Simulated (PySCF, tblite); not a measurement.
# Cl2: changes of charge, part 1 of 2

What do calculations give for the changes of charge of Cl2 (`ClCl`)?

Programs: tblite 0.8.0 and PySCF 2.14.0, with routines of our own; each step states its level. All values are computed. Atoms count from 0.

**Measured values to compare with.**

Molecular chlorine, $\mathrm{Cl_2}$: measured properties

Chlorine is a diatomic gas under ordinary conditions. The values below are compiled ones from reference works and describe the gaseous molecule.

Spectroscopy gives an equilibrium bond length of $0.1989\ \mathrm{nm}$ [7]. Another compilation has $1.99\ \text{Å}$ [2], and an old value from band spectra is $1.98\ \text{Å}$ [8]. The harmonic constant of the stretching vibration is listed as $559.7\ \mathrm{cm^{-1}}$ [2]. An older spectroscopic value of $564.9\ \mathrm{cm^{-1}}$ [7] is doubtful, since it lies above the usual harmonic constant of about $560\ \mathrm{cm^{-1}}$, and the observed fundamental is lower still.

The spectroscopic dissociation energy $D_0$ is $2.481\ \mathrm{eV}$ [7]. The bond dissociation energy at $298\ \mathrm{K}$, from thermochemical data, is $58.2\ \mathrm{kcal/mol}$ [5], or about $2.5\ \mathrm{eV}$; the same figure is also tabulated simply as the bond energy [6]. The value at $298\ \mathrm{K}$ is expected to exceed $D_0$ by about $0.04\ \mathrm{eV}$, because it includes the thermal enthalpy of the atoms and the molecule. A static calculation without spin-orbit coupling should give a well deeper than $D_0$ by roughly $0.1\ \mathrm{eV}$, about one third of it from zero-point energy and the rest from the spin-orbit lowering of the two free atoms.

The first ionization energy is given as $11.48 \pm 0.01\ \mathrm{eV}$ [1] and as $11.50\ \mathrm{eV}$ [2]. For the electron affinity there are two older values, $2.44\ \mathrm{eV}$ [13] and $2.5\ \mathrm{eV}$ [12]. Both are close to the accepted adiabatic affinity of about $2.4\ \mathrm{eV}$; the vertical affinity is much smaller, as the bond lengthens considerably in the anion.

The mean polarizability volume is $4.50\ \text{Å}^3$ from molar refraction [11]. Other compiled values are $4.6 \times 10^{-30}\ \mathrm{m^3}$ [10] and an older $46.1 \times 10^{-25}\ \mathrm{cm^3}$ [9], which agree with each other at about $4.6\ \text{Å}^3$.

The molar heat capacity of the gas at constant pressure is $34.13\ \mathrm{J\,K^{-1}\,mol^{-1}}$ at $288.15\ \mathrm{K}$ and $1\ \mathrm{atm}$ [4]. At constant volume it is $6.01\ \mathrm{cal\,K^{-1}\,mol^{-1}}$ at room temperature [3], slightly below the usual value of roughly $6.1$ in the same unit.

Sources

[1] a printed reference work, on ionization potentials of molecular species
[2] a printed reference work, on atomic polarizabilities and spectroscopic constants of diatomic molecules
[3] a printed reference work, on kinetic theory and specific heats of gases
[4] a printed reference work, on heat capacities of gases and energy equipartition
[5] a printed reference work, on bond dissociation energies of gaseous molecules
[6] a printed reference work, on lone pairs, electronegativity and diatomic bond energies
[7] a printed reference work, on molecular spectroscopy data for small molecules
[8] a printed reference work, on interatomic potentials and constants of diatomic molecules
[9] a printed reference work, on high-pressure gas chromatography with supercritical mobile phases
[10] a printed reference work, on induced dipole interactions and molecular polarizabilities
[11] a printed reference work, on dipole moments and polarizabilities of small molecules
[12] a printed reference work, on ionization and excitation processes in gas plasmas
[13] a printed reference work, on molecular dipole moments, polarizabilities and electron affinities

The values used for the comparison:

From NIST CCCBDB values in ase.data.cccbdb_ip, for the gas of Cl2: ionisation energy 11.49 eV (vertical); ionisation energy 11.48 eV (adiabatic).

How close the calculation comes is told below.

## (1) The system as given

2 atoms, charge 0, multiplicity 1; geometry from: start built from the parent or by distance geometry.

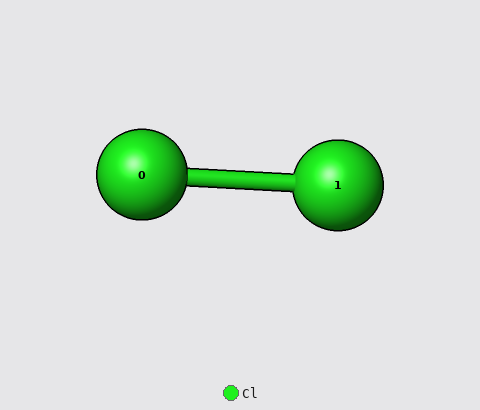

The starting geometry (chlorine green).

## (2) Relaxing the molecule with GFN2-xTB

The job: settings as JSON, then the geometry in Å.

```
{"job": {"kind": "relax", "xc": "GFN2-xTB", "basis": "xTB"}, "charge": 0, "multiplicity": 1}
Cl     1.055200    -0.006100    -0.005300
Cl    -1.049700     0.008700    -0.023000
```

On the command line:

```console
OMP_NUM_THREADS=1 python redox_run.py task.json out
```

One launch serves the whole session: the jobs run in the order shown.

Standard output:

```text
step      E/eV     max force
  0    -247.00223    1.267
  1    -247.03979    0.796
  2    -247.06043    0.155
  3    -247.06113    0.014
  4    -247.06114    0.000
```

Along the way:

```csv
step,energy from step 0 (eV),largest force (eV/Å)
0,0.0000,1.2671
1,-0.0376,0.7961
2,-0.0582,0.1550
3,-0.0589,0.0140
4,-0.0589,0.0000
```

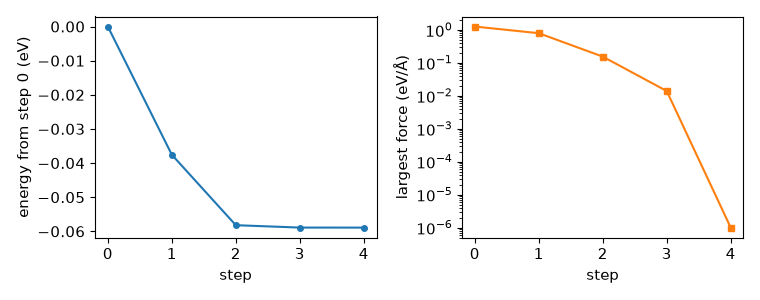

Energy and largest force along the relaxation.

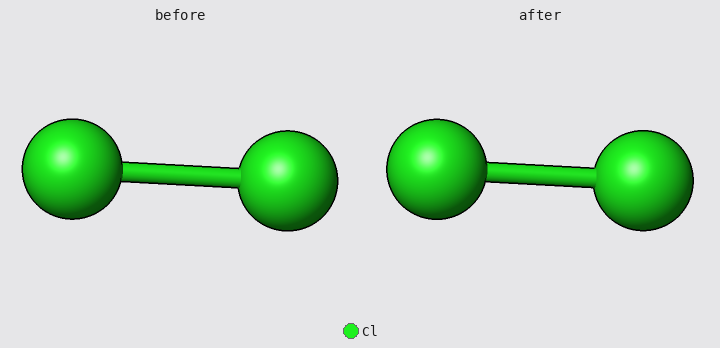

Before and after, at one scale.

The bond:

```csv
bond,before (Å),after (Å),change (Å)
Cl0–Cl1,2.105,2.017,-0.088
```

The final coordinates are the input of the step that follows.

## (3) Infrared spectrum with GFN2-xTB

The job: settings as JSON, then the geometry in Å.

```
{"job": {"kind": "ir", "xc": "GFN2-xTB", "basis": "xTB"}, "charge": 0, "multiplicity": 1}
Cl     1.011128    -0.005808    -0.005653
Cl    -1.005614     0.008344    -0.022644
```

Standard output:

```text
mode    cm-1     km/mol
  1     510.0      0.00
ZPE 3.051  H(298)-E 12.296  G(298)-E -54.296 kJ/mol  S 223.35 J/(mol K)
```

Which atoms move in the most intense modes:

| cm⁻¹ | km/mol | atoms |
| --- | --- | --- |
| 510 | 0.0 | Cl1 50 %, Cl0 50 % |

## (4) Relaxing the molecule at PBE0-D3(BJ)/def2-SVP

The job: settings as JSON, then the geometry in Å.

```
{"job": {"xc": "PBE0", "basis": "def2-SVP", "d3": "d3bj", "grid": 1, "kind": "geom"}, "charge": 0, "multiplicity": 1}
Cl     1.011128    -0.005808    -0.005653
Cl    -1.005614     0.008344    -0.022644
```

Standard output:

```text
step   0  E = -919.76301824  max force = 0.003149
step   1  E = -919.76304383  max force = 0.000298
step   2  E = -919.76304409  max force = 0.000006
optimisation converged
```

Wall time 1 s (1 thread of Arm Neoverse V1, shared host).

Step by step:

```
step  energy from step 0 (eV)  largest force component (eV/Å)
   0                   0.0000                          0.1619
   1                  -0.0007                          0.0153
   2                  -0.0007                          0.0003
```

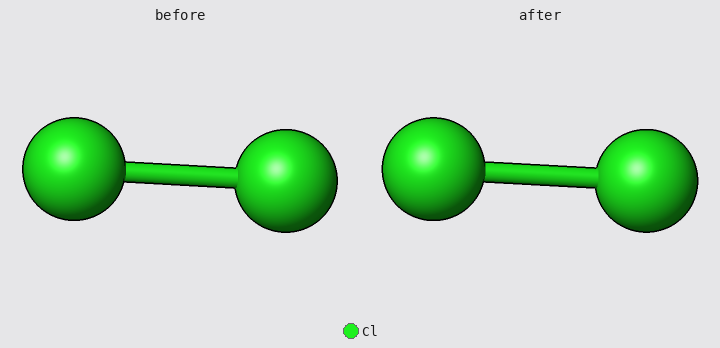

The geometry before (left) and after (right).

The bond:

| bond | before (Å) | after (Å) | change (Å) |
| --- | --- | --- | --- |
| Cl0–Cl1 | 2.017 | 2.026 | +0.009 |

The end geometry stands in the next job.

```
                         at the end point         value
  point group (found at 0.08 Å tolerance)         Dinfh
rotational constants (GHz, main isotopes)  7.044, 7.044
                        dipole moment (D)          0.00
```

## (5) Harmonic vibrations (Cl2): PBE0-D3(BJ)/def2-SVP

The job: settings as JSON, then the geometry in Å.

```
{"job": {"xc": "PBE0", "basis": "def2-SVP", "d3": "d3bj", "grid": 2, "kind": "hessian"}, "charge": 0, "multiplicity": 1}
Cl     1.015512    -0.006634    -0.004708
Cl    -1.010047     0.009175    -0.023595
```

Standard output:

```text
coarse grid: 3248 points
cycle   1  E = -919.6695047639  dE =  8.125e-02  |g| = 1.269e-01  |ddm| = 1.570e+00
cycle   2  E = -919.6718418828  dE = -2.337e-03  |g| = 8.549e-02  |ddm| = 1.601e-01
cycle   3  E = -919.6737348695  dE = -1.893e-03  |g| = 9.980e-03  |ddm| = 7.683e-02
cycle   4  E = -919.6737596425  dE = -2.477e-05  |g| = 1.402e-03  |ddm| = 1.024e-02
cycle   5  E = -919.6737600598  dE = -4.172e-07  |g| = 4.144e-05  |ddm| = 2.100e-03
final grid: 23496 points
cycle   6  E = -919.7630217709  dE = -3.149e-06  |g| = 1.165e-03  |ddm| = 5.461e-03
cycle   7  E = -919.7630220161  dE = -2.452e-07  |g| = 5.791e-04  |ddm| = 2.624e-03
cycle   8  E = -919.7630220876  dE = -7.156e-08  |g| = 3.731e-05  |ddm| = 8.236e-04
cycle   9  E = -919.7630220880  dE = -3.380e-10  |g| = 1.067e-05  |ddm| = 3.889e-05
cycle  10  E = -919.7630220880  dE = -3.058e-11  |g| = 1.753e-07  |ddm| = 8.798e-06
converged SCF energy = -919.7630220880

mode    cm-1
  1     527.7
ZPE 3.156  H(298)-E 12.369  G(298)-E -54.194 kJ/mol  S 223.25 J/(mol K)
```

Run time: 2.4 s. Hardware: 1 thread of Arm Neoverse V1, shared host.

Zero-point energy 3.16 kJ/mol (xTB gave 3.05).

## (6) Single point (Cl2): wB97X-D3(BJ)/ma-def2-TZVP

Geometry: PBE0-D3(BJ)/def2-SVP.

The job: settings as JSON, then the geometry in Å.

```
{"job": {"kind": "sp", "xc": "wB97X", "basis": "ma-def2-TZVP", "d3": "d3bj", "grid": 2}, "charge": 0, "multiplicity": 1}
Cl     1.015512    -0.006634    -0.004708
Cl    -1.010047     0.009175    -0.023595
```

Standard output:

```text
coarse grid: 3248 points
cycle   1  E = -920.3911667092  dE =  5.992e-02  |g| = 2.448e-01  |ddm| = 1.172e+00
cycle   2  E = -920.4008065434  dE = -9.640e-03  |g| = 1.500e-01  |ddm| = 2.234e-01
cycle   3  E = -920.4052700185  dE = -4.463e-03  |g| = 1.209e-02  |ddm| = 9.222e-02
cycle   4  E = -920.4053415883  dE = -7.157e-05  |g| = 2.434e-03  |ddm| = 1.521e-02
cycle   5  E = -920.4053458682  dE = -4.280e-06  |g| = 2.573e-04  |ddm| = 5.104e-03
final grid: 23496 points
cycle   6  E = -920.3988934117  dE = -1.564e-05  |g| = 5.612e-03  |ddm| = 1.193e-02
cycle   7  E = -920.3988947766  dE = -1.365e-06  |g| = 2.240e-03  |ddm| = 3.329e-03
cycle   8  E = -920.3988950778  dE = -3.011e-07  |g| = 1.212e-04  |ddm| = 1.214e-03
cycle   9  E = -920.3988950809  dE = -3.148e-09  |g| = 2.922e-05  |ddm| = 8.557e-05
converged SCF energy = -920.3988950809
```

Run time: 0.66 s. Hardware: 1 thread of Arm Neoverse V1, shared host.

## (7) Single point (Cl₂+ (doublet)): wB97X-D3(BJ)/ma-def2-TZVP

Geometry: PBE0-D3(BJ)/def2-SVP, that of another charge or spin state.

The job: settings as JSON, then the geometry in Å.

```
{"job": {"kind": "sp", "xc": "wB97X", "basis": "ma-def2-TZVP", "d3": "d3bj", "grid": 2}, "charge": 1, "multiplicity": 2}
Cl     1.015512    -0.006634    -0.004708
Cl    -1.010047     0.009175    -0.023595
```

Standard output:

```text
final grid: 23496 points
cycle   1  E = -919.9625336424  dE = -2.783e-02  |g| = 1.144e-01  |ddm| = 3.522e-01
cycle   2  E = -919.9653328416  dE = -2.799e-03  |g| = 5.786e-02  |ddm| = 1.380e-01
cycle   3  E = -919.9662274535  dE = -8.946e-04  |g| = 5.339e-03  |ddm| = 3.190e-02
cycle   4  E = -919.9662454698  dE = -1.802e-05  |g| = 2.105e-03  |ddm| = 5.031e-03
cycle   5  E = -919.9662486438  dE = -3.174e-06  |g| = 3.905e-04  |ddm| = 2.264e-03
cycle   6  E = -919.9662488175  dE = -1.737e-07  |g| = 5.860e-05  |ddm| = 5.692e-04
cycle   7  E = -919.9662488213  dE = -3.834e-09  |g| = 7.117e-06  |ddm| = 1.246e-04
converged SCF energy = -919.9662488213
```

It took 1.1 s on 1 thread of Arm Neoverse V1, shared host.

## (8) Relaxing the molecule with GFN2-xTB

This step treats Cl₂+ (doublet), labelled `Cl[Cl+]` (the label fixes atoms and charge, not where charge and spin sit).

The job: settings as JSON, then the geometry in Å.

```
{"job": {"kind": "relax", "xc": "GFN2-xTB", "basis": "xTB"}, "charge": 1, "multiplicity": 2}
Cl     1.031800    -0.012800    -0.010000
Cl    -1.020800     0.017800    -0.046600
```

Standard output:

```text
step      E/eV     max force
  0    -231.13223    1.366
  1    -231.17553    0.839
  2    -231.19780    0.156
  3    -231.19849    0.014
  4    -231.19849    0.000
```

The steps of the relaxation:

```
step  energy from step 0 (eV)  largest force (eV/Å)
   0                   0.0000                1.3664
   1                  -0.0433                0.8392
   2                  -0.0656                0.1560
   3                  -0.0663                0.0140
   4                  -0.0663                0.0000
```

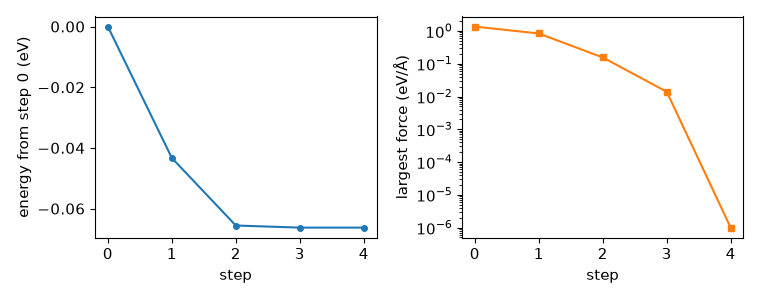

Energy and force, step by step.

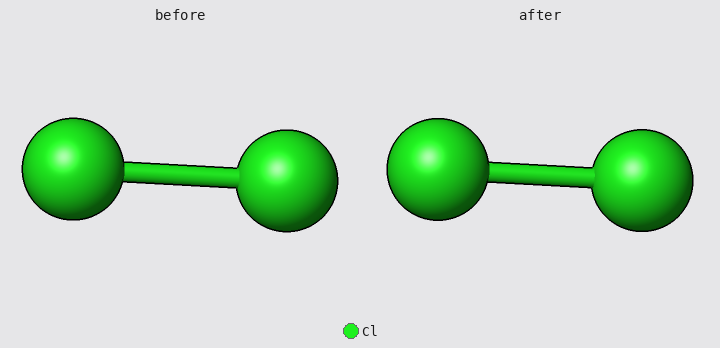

Before and after, at one scale.

The bond:

```csv
bond,before (Å),after (Å),change (Å)
Cl0–Cl1,2.053,1.961,-0.092
```

The next job starts from the end point, and lists it.

## (9) Infrared spectrum with GFN2-xTB

The job: settings as JSON, then the geometry in Å.

```
{"job": {"kind": "ir", "xc": "GFN2-xTB", "basis": "xTB"}, "charge": 1, "multiplicity": 2}
Cl     0.985662    -0.012065    -0.010812
Cl    -0.974683     0.017142    -0.045788
```

Standard output:

```text
mode    cm-1     km/mol
  1     517.0      0.00
ZPE 3.093  H(298)-E 12.325  G(298)-E -57.544 kJ/mol  S 234.34 J/(mol K)
```

Which atoms move in the most intense modes:

```csv
cm⁻¹,km/mol,atoms
517,0.0,"Cl1 50 %, Cl0 50 %"
```

(Continued in part 2 of 2.)
